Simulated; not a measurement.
# PbSe (Fm-3m): projected density of states

The task is a projected density of states, for PbSe (Fm-3m).

All numbers are computed with an electronic-structure code, driven from Python. Level of theory: DFT PBEsol, plane waves, PAW.

**What was measured.**

A printed reference work, monograph reports, for a bulk crystal of PbSe at 300 K: band gap 0.28 eV (direct).

How close the calculation comes is told below.

## Step 1: The structure

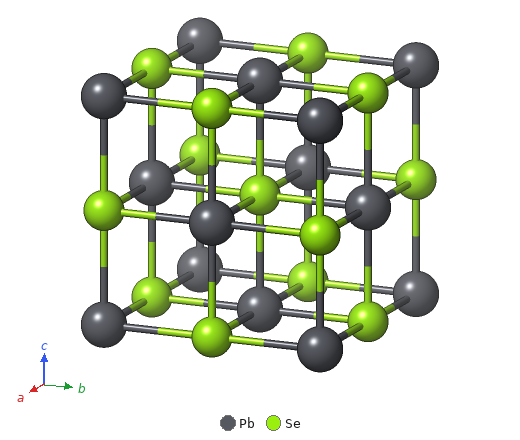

The structure that the script starts from, seen slightly off an axis (lead dark grey, selenium green). The cell is the conventional one. Atoms on cell faces are repeated.

The script holds or builds the structure itself.

## Step 2: Script

File pbse.py:

```python
"""Projected density of states of PbSe."""

from dataclasses import dataclass
import warnings

import dft as az
import matplotlib.pyplot as plt
import numpy as np


@dataclass(frozen=True)
class Options:
    ecut: int = 450
    kgrid: tuple[int, ...] = (5, 5, 5)
    occupations: str = "fixed"
    n_empty: int = 10


opts = Options()

warnings.simplefilter("ignore", az.DeckWarning)

structure = (
    az.Lattice.fcc(6.1213)
    .space_group(225)
    .atom("Pb", [0.0, 0.0, 0.0])
    .atom("Se", [0.5, 0.0, 0.0])
    .primitive()
)

setup = (
    structure.calculation()
    .functional(az.Functional.PBESOL)
    .basis(opts.ecut)
    .kpoints(*opts.kgrid)
    .occupations(opts.occupations)
    .scf(extra_bands=opts.n_empty)
    .density_of_states(projected=True, energy_step=0.05)
)
out = setup.run()
summary = out.report

dos = out.density_of_states()
energy = np.asarray(dos.energies_ev) - dos.fermi_ev
curves = {}
for site in out.projected_density_of_states().sites:
    for shell in site.shells:
        weight = sum(np.sum(curve.g_bin_mean_per_ev, axis=0) for curve in shell.curves)
        name = f"{site.species} {shell.label}"
        curves[name] = curves.get(name, 0) + weight

window = (energy > -8) & (energy < 4)
fig, ax = plt.subplots(figsize=(5.5, 3.5))
for name, g in curves.items():
    if g[window].max() > 0.05:
        ax.plot(energy[window], g[window], label=name, lw=1)
        print(f"{name:8s} peak {g[window].max():7.3f} states/eV at {energy[window][g[window].argmax()]:6.2f} eV")
ax.set(xlabel="E - E_F (eV)", ylabel="states/eV")
ax.legend(fontsize=7)
fig.tight_layout()
fig.savefig("pdos.png", dpi=100)
```

## Step 3: The run

Launch:

```sh
$ python pbse.py
```

Output:

```text
Pb 6S    peak   2.428 states/eV at  -7.65 eV
Pb 6P    peak   1.504 states/eV at   2.40 eV
Se 4S    peak   0.183 states/eV at  -7.65 eV
Se 4P    peak   2.117 states/eV at  -1.45 eV
```

Run time: 2.2 s. Hardware: 1 thread of Arm Neoverse V2, shared host; peak memory 0.39 GiB.

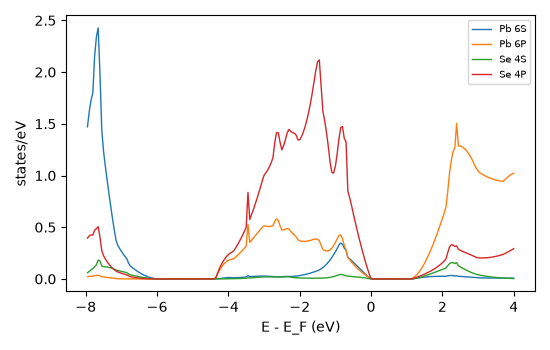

pdos.png, as the script drew it.

Lines on the test bed's own set-up are left out of the output.

## Step 4: Size and end state of the run

The report of the run holds:

```tsv
item	value
SCF cycles in all	6
k-points solved	10
plane waves	1243
bands	25
valence electrons	30
free energy (eV)	-17180.22891
Fermi level (eV)	8.471
lowest empty less highest filled level on the mesh, by band count (eV)	1.139
```

## Step 5: The density of states that the run wrote

From dos.tsv among the run's results, states per cell in windows of 2 eV from the Fermi level (on a coarse mesh the curve is spiky, and it ends where the bands solved end):

```tsv
from	to	states
-10	-8	0.29
-8	-6	1.71
-6	-4	0.10
-4	-2	2.79
-2	0	3.10
0	2	0.34
2	4	3.03
4	6	2.87
6	8	1.86
```

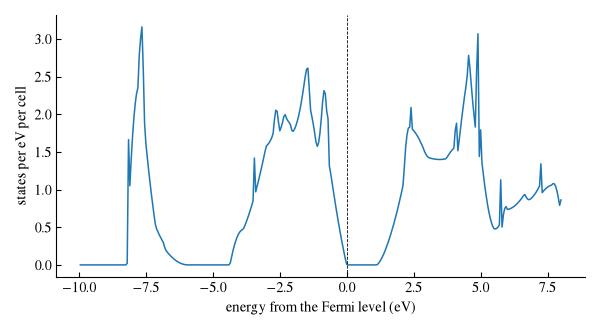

Density of states.

## Step 6: Outcome

```
       quantity                                value
    free energy  -17180.2289 eV (-8590.1145 eV/atom)
gap on the mesh                              1.14 eV
```

What this shows: On the mesh the gap is 1.14 eV; the true edges may lie between its points. Against the measured gap of PbSe, 0.28 eV (direct; 300 K; a printed reference work, monograph), the calculated 1.14 eV is off by +306.7 %. 2 values of this kind are on record (0.15 to 0.28 eV); this one was drawn at random. No excitons or temperature enter the calculation. Caveats:
- Along an axis with an odd division the mesh misses the point at one half; a gap read on a finite mesh is an upper bound on this functional's gap.
- Spin-orbit coupling, left out here, can change this gap by several tenths of an eV, and inverted bands can meet off the mesh.
- Peaks are the largest values inside the energy window taken; deeper bands lie outside it.
- The crystal has a gap of about 1.14 eV on the mesh; bins of finite width blur the band edges.
- Spin-orbit coupling, which matters for elements this heavy, is left out.
- Curves are summed over the cell's atoms. Only shells that the potentials hold have channels, so projections don't add up to the total, least of all where a shell is missing (p of most metals); heights and places of peaks move with the mesh.
- The density of states is complete only as far up as bands were computed.
